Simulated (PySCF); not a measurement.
# One shape, several levels: CH6Si (methylsilane)

We compute a comparison of 6 runs (B2PLYP/def2-TZVP, M06-2X/def2-TZVP, M06-L/def2-TZVP, TPSS/def2-TZVP, SCS-MP2/def2-TZVP, CCSD(T)/def2-TZVP) of CH6Si (methylsilane). Input form: a Python script.

The results are computed with PySCF 2.14.0.

1 further run of the same task is left out (set aside as unsound or not needed).

**What is known from experiment.**

Methylsilane is a symmetric rotor whose threefold axis runs along the C–Si bond. A compilation of rotational spectroscopy gives the rotational constant B, perpendicular to that axis, as 10968.96 MHz [5]. The compiled C–Si bond length is 1.867 Å [4], and the compiled electric dipole moment of the gas-phase molecule is 0.735 D [1].

The gas-phase heat of formation from the elements is listed as −8.0 kcal/mol, a compiled experimental value [3]. For breaking one Si–H bond to give CH₃SiH₂ and H, a reference work lists an enthalpy of 374.9 kJ/mol at 298 K [6]; this is an older value, and later work puts it higher. Zero-point energy, only partly offset by thermal terms, places this enthalpy roughly 20 kJ/mol below the static bond energy.

Fragmentation on ionization was studied in the gas phase by electron impact with the retarding potential difference method. The compiled appearance energies are 11.45 ± 0.05 eV for CH₄Si⁺, formed with loss of H₂, 11.80 ± 0.05 eV for CH₅Si⁺, formed with loss of H, and 14.05 ± 0.05 eV for CH₃Si⁺, formed with loss of H₂ and H [2]. Among these three channels, loss of H₂ thus opens first, 0.35 eV below loss of a hydrogen atom. These energies are onsets of ion formation, not adiabatic reaction energies.

Sources

[1] a printed reference work, on gas-phase electric dipole moments of small molecules
[2] a printed reference work, on ionization and appearance potentials of silicon compounds
[3] a printed reference work, on calculated and experimental heats of formation of molecules
[4] a printed reference work, on pi bonding and geometry of small molecules
[5] a printed reference work, on rotational energy levels of symmetric rotor molecules
[6] a printed reference work, on bond dissociation energies of polyatomic molecules

The runs below aren't set against these values.

### Step 1. The system as given

The species is CH6Si (8 atoms), meant as a singlet with charge 0. SMILES: `C[SiH3]`. Geometry: relaxed at PBE0-D4/def2-TZVP.

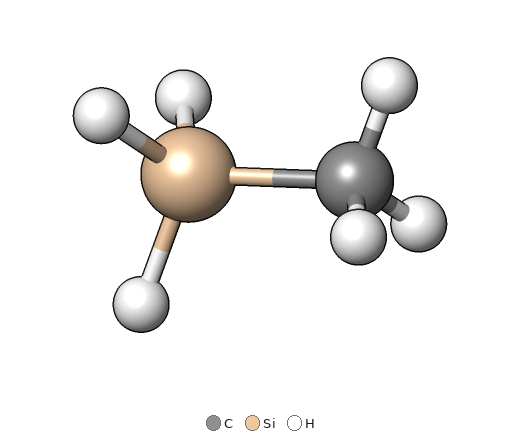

Viewed from a chosen angle; carbon grey, silicon light orange, hydrogen white.

### Step 2. A single-point energy at B2PLYP/def2-TZVP (run 1)

Contents of job.py:

```python
# C[SiH3]
from pyscf import gto, dft, mp

mol = gto.M(
    atom='''
C   -0.181500   0.239740  -0.940300
Si   0.162420  -0.214550   0.841500
H   -1.240470   0.112510  -1.175580
H    0.395470  -0.391420  -1.619800
H    0.086600   1.280720  -1.133860
H   -0.624960   0.646220   1.765390
H    1.605560  -0.040010   1.159870
H   -0.203110  -1.633210   1.102780
''',
    charge=0,
    max_memory=1860,
    basis='def2-tzvp',
    verbose=3,
)

mf = dft.RKS(mol)
mf.xc = '0.53*HF + 0.47*B88, 0.73*LYP'
mf.grids.level = 5
mf.conv_tol = 1e-10
mf.kernel()
if not mf.converged:
    mf = mf.newton().run(mf.mo_coeff, mf.mo_occ)

pt = mp.MP2(mf, frozen=6).run()
etot = mf.e_tot + 0.27 * pt.e_corr
print('PT2 part  %.8f' % (0.27 * pt.e_corr))
print(f'total energy: {etot:.8f} hartree')
```

Started as:

```console
$ OMP_NUM_THREADS=1 python job.py
```

The log of the run:

```text
converged SCF energy = -330.958349333446
E(RMP2) = -331.324572386311  E_corr = -0.366223052864785
E(SCS-RMP2) = -331.339516419894  E_corr = -0.381167086447362
PT2 part  -0.09888022
total energy: -331.05722956 hartree
```

Wall time 16 s (1 thread of Arm Neoverse V2, shared host); peak memory 0.52 GiB.

### Step 3. The energy at M06-2X/def2-TZVP (run 2)

Contents of calc.py:

```python
from pyscf import gto, dft

mol = gto.M(
    atom=[
    ('C', (-0.181500, 0.239740, -0.940300)),
    ('Si', (0.162420, -0.214550, 0.841500)),
    ('H', (-1.240470, 0.112510, -1.175580)),
    ('H', (0.395470, -0.391420, -1.619800)),
    ('H', (0.086600, 1.280720, -1.133860)),
    ('H', (-0.624960, 0.646220, 1.765390)),
    ('H', (1.605560, -0.040010, 1.159870)),
    ('H', (-0.203110, -1.633210, 1.102780)),
],
    basis='def2-tzvp',
    max_memory=1860,
    spin=0,
    verbose=4,
)

calc0 = dft.RKS(mol)
calc0.xc = 'm06-2x'
calc0.conv_tol = 1e-10
calc0.grids.level = 5
calc0.kernel()
if not calc0.converged:
    calc0 = calc0.newton().run(calc0.mo_coeff, calc0.mo_occ)

etot = calc0.e_tot
print('E = %.10f Eh' % etot)
```

Started as:

```console
$ OMP_NUM_THREADS=1 python calc.py
```

The log of the run:

```text
PySCF version 2.14.0

[INPUT] num. atoms = 8
[INPUT] num. electrons = 26
[INPUT] charge = 0
[INPUT] spin (= nelec alpha-beta = 2S) = 0
[INPUT] symmetry False subgroup None
[INPUT] Mole.unit = angstrom
[INPUT] Symbol           X                Y                Z      unit          X                Y                Z       unit  Magmom
[INPUT]  1 C     -0.181500000000   0.239740000000  -0.940300000000 AA   -0.342985291609   0.453042941103  -1.776909474929 Bohr   0.0
[INPUT]  2 Si     0.162420000000  -0.214550000000   0.841500000000 AA    0.306929317152  -0.405440740025   1.590204533821 Bohr   0.0
[INPUT]  3 H     -1.240470000000   0.112510000000  -1.175580000000 AA   -2.344148565739   0.212613086275  -2.221524237516 Bohr   0.0
[INPUT]  4 H      0.395470000000  -0.391420000000  -1.619800000000 AA    0.747329990482  -0.739676599677  -3.060978376570 Bohr   0.0
[INPUT]  5 H      0.086600000000   1.280720000000  -1.133860000000 AA    0.163650282387   2.420210042253  -2.142684863599 Bohr   0.0
[INPUT]  6 H     -0.624960000000   0.646220000000   1.765390000000 AA   -1.181003238808   1.221178816216   3.336103603046 Bohr   0.0
[INPUT]  7 H      1.605560000000  -0.040010000000   1.159870000000 AA    3.034068676557  -0.075607942244   2.191836640099 Bohr   0.0
[INPUT]  8 H     -0.203110000000  -1.633210000000   1.102780000000 AA   -0.383822273160  -3.086319603901   2.083952175648 Bohr   0.0

nuclear repulsion = 62.8486560138707
number of shells = 48
number of NR pGTOs = 157
number of NR cGTOs = 104
basis = def2-tzvp
ecp = {}

******** <class 'pyscf.dft.rks.RKS'> ********
method = RKS
initial guess = minao
damping factor = 0
level_shift factor = 0
DIIS = <class 'pyscf.scf.diis.CDIIS'>
diis_start_cycle = 1
diis_space = 8
diis_damp = 0
SCF conv_tol = 1e-10
SCF conv_tol_grad = None
SCF max_cycles = 50
direct_scf = True
direct_scf_tol = 1e-13
XC library pyscf.dft.libxc version 7.0.0
    S. Lehtola, C. Steigemann, M. J.T. Oliveira, and M. A.L. Marques.,  SoftwareX 7, 1–5 (2018)
XC functionals = m06-2x
    Y. Zhao and D. G. Truhlar.,  Theor. Chem. Acc. 120, 215 (2008)
    Y. Zhao and D. G. Truhlar.,  Theor. Chem. Acc. 120, 215 (2008)
radial grids:
    Treutler-Ahlrichs [JCP 102, 346 (1995); DOI:10.1063/1.469408] (M4) radial grids

becke partition: Becke, JCP 88, 2547 (1988); DOI:10.1063/1.454033
pruning grids: <function nwchem_prune>
grids dens level: 5
symmetrized grids: False
atomic radii adjust function: <function treutler_atomic_radii_adjust>
small_rho_cutoff = 0
Set gradient conv threshold to 1e-05
Initial guess from minao.
tot grids = 227776
init E= -331.000400207036
  HOMO = -0.371343906409101  LUMO = 0.00624792491910142  gap/eV = 10.27480
cycle= 1 E= -331.161592412644  delta_E= -0.161  |g|= 0.238  |ddm|= 1.75
  HOMO = -0.353652076636241  LUMO = 0.0533287225329033  gap/eV = 11.07451
cycle= 2 E= -331.167308579275  delta_E= -0.00572  |g|= 0.186  |ddm|= 0.259
  HOMO = -0.38542010063788  LUMO = 0.0485851226134599  gap/eV = 11.80988
cycle= 3 E= -331.175733872955  delta_E= -0.00843  |g|= 0.0252  |ddm|= 0.121
  HOMO = -0.379839436812209  LUMO = 0.0502966053953671  gap/eV = 11.70460
cycle= 4 E= -331.175916612621  delta_E= -0.000183  |g|= 0.00528  |ddm|= 0.0241
  HOMO = -0.380823324081961  LUMO = 0.0501341124024179  gap/eV = 11.72695
cycle= 5 E= -331.175921389106  delta_E= -4.78e-06  |g|= 0.000746  |ddm|= 0.00337
  HOMO = -0.380746769523186  LUMO = 0.0502005275710218  gap/eV = 11.72667
cycle= 6 E= -331.17592163356  delta_E= -2.44e-07  |g|= 0.000196  |ddm|= 0.000944
  HOMO = -0.380776964546706  LUMO = 0.0501831645747259  gap/eV = 11.72702
cycle= 7 E= -331.175921647448  delta_E= -1.39e-08  |g|= 3.34e-05  |ddm|= 0.000234
  HOMO = -0.380771383720842  LUMO = 0.0501852304547015  gap/eV = 11.72693
cycle= 8 E= -331.175921647983  delta_E= -5.35e-10  |g|= 5.04e-06  |ddm|= 3.82e-05
  HOMO = -0.380772805028468  LUMO = 0.0501850529841583  gap/eV = 11.72696
cycle= 9 E= -331.175921647998  delta_E= -1.42e-11  |g|= 8.53e-07  |ddm|= 8.44e-06
  HOMO = -0.380772561362918  LUMO = 0.0501850835186026  gap/eV = 11.72695
Extra cycle  E= -331.175921647994  delta_E= 3.07e-12  |g|= 3.81e-07  |ddm|= 1.28e-06
converged SCF energy = -331.175921647994
E = -331.1759216480 Eh
```

Run time: 33 s. Hardware: 1 thread of Arm Neoverse V2, shared host; peak memory 0.58 GiB.

### Step 4. The energy at M06-L/def2-TZVP (run 3)

Contents of job.py:

```python
from pyscf import gto, dft

mol = gto.M(
    atom='''
C     -0.342985     0.453043    -1.776909
Si     0.306929    -0.405441     1.590205
H     -2.344149     0.212613    -2.221524
H      0.747330    -0.739677    -3.060978
H      0.163650     2.420210    -2.142685
H     -1.181003     1.221179     3.336104
H      3.034069    -0.075608     2.191837
H     -0.383822    -3.086320     2.083952
''',
    verbose=3,
    unit='bohr',
    max_memory=1860,
    basis='def2-tzvp',
)

mf = dft.RKS(mol)
mf.xc = 'm06-l'
mf.conv_tol = 1e-10
mf.grids.level = 5
mf.kernel()
if not mf.converged:
    mf = mf.newton().run(mf.mo_coeff, mf.mo_occ)

etot = mf.e_tot
print('E(%s) = %.9f' % ('M06-L', etot))
```

Started as:

```console
$ OMP_NUM_THREADS=1 python job.py
```

The log of the run:

```text
converged SCF energy = -331.226821894355
E(M06-L) = -331.226821894
```

It took 33 s on 1 thread of Arm Neoverse V2, shared host; peak memory 0.58 GiB.

Runs 4 to 5 aren't shown in full; the table further down has their settings and results.

### Step 5. The energy at CCSD(T)/def2-TZVP (run 6)

Contents of input.xyz:

```xyz
8
CH6Si
C     -0.181500     0.239740    -0.940300
Si     0.162420    -0.214550     0.841500
H     -1.240470     0.112510    -1.175580
H      0.395470    -0.391420    -1.619800
H      0.086600     1.280720    -1.133860
H     -0.624960     0.646220     1.765390
H      1.605560    -0.040010     1.159870
H     -0.203110    -1.633210     1.102780
```

Contents of job.py:

```python
from pyscf import gto, scf, cc

mol = gto.Mole()
mol.atom = 'input.xyz'
mol.spin = 0
mol.max_memory = 1860
mol.verbose = 3
mol.charge = 0
mol.basis = 'def2-tzvp'
mol.build()

myscf = scf.RHF(mol)
myscf.conv_tol = 1e-10
myscf.kernel()
if not myscf.converged:
    myscf = myscf.newton().run(myscf.mo_coeff, myscf.mo_occ)

mycc = cc.CCSD(myscf, frozen=6)
mycc.kernel()
e_t = mycc.ccsd_t()
etot = mycc.e_tot + e_t
print('E(%s) = %.9f' % ('CCSD(T)', etot))
```

Started as:

```console
$ OMP_NUM_THREADS=1 python job.py
```

The log of the run:

```text
converged SCF energy = -330.319868441199
E(CCSD) = -330.6616840555014  E_corr = -0.3418156143024159
CCSD(T) correction = -0.0105057375940943
E(CCSD(T)) = -330.672189793
```

It took 27 s on 1 thread of Arm Neoverse V2, shared host; peak memory 0.65 GiB.

### Step 6. All runs side by side

| run | level | frozen core orbitals | integration grid | energy (Eh) | dipole moment (D) of the reference | HOMO energy (eV) | LUMO energy (eV) | wall time |
| --- | --- | --- | --- | --- | --- | --- | --- | --- |
| 1 | B2PLYP/def2-TZVP | 6 | 5 | -331.057230 | 0.78 | -10.41 | 1.60 | 16 s |
| 2 | M06-2X/def2-TZVP | – | 5 | -331.175922 | 0.72 | -10.36 | 1.37 | 33 s |
| 3 | M06-L/def2-TZVP | – | 5 | -331.226822 | 0.82 | -8.11 | 0.75 | 33 s |
| 4 | TPSS/def2-TZVP | – | 5 | -331.268697 | 0.82 | -8.03 | 0.15 | 32 s |
| 5 | SCS-MP2/def2-TZVP | 6 | – | -330.633477 | 0.76 | -12.43 | 3.22 | 2.3 s |
| 6 | CCSD(T)/def2-TZVP | 6 | – | -330.672190 | 0.76 | -12.43 | 3.22 | 27 s |

### Step 7. Results

```
                                          quantity          value
                               run 6: total energy  -330.67219 Eh
       run 6: dipole moment (Hartree–Fock density)         0.76 D
        run 6: HOMO energy (Hartree–Fock orbitals)      -12.43 eV
        run 6: LUMO energy (Hartree–Fock orbitals)        3.22 eV
      run 6: HOMO–LUMO gap (Hartree–Fock orbitals)       15.65 eV
run 6: correlation energy (6 core orbitals frozen)     -352.3 mEh
                             run 6: (T) correction     -10.51 mEh
                              run 6: T1 diagnostic          0.010
```

**Reading.** Over runs 1, 2, 3, 4 the dipole moment (its size) runs from 0.72 D (M06-2X/def2-TZVP) to 0.82 D (M06-L/def2-TZVP). Over runs 1, 2, 3, 4 the HOMO–LUMO gap runs from 8.18 eV (TPSS/def2-TZVP) to 12.01 eV (B2PLYP/def2-TZVP). A double hybrid's value is that of its SCF part. Totals of different functionals can't be ranked against each other. All runs together took 2.4 min, the longest 33 s.
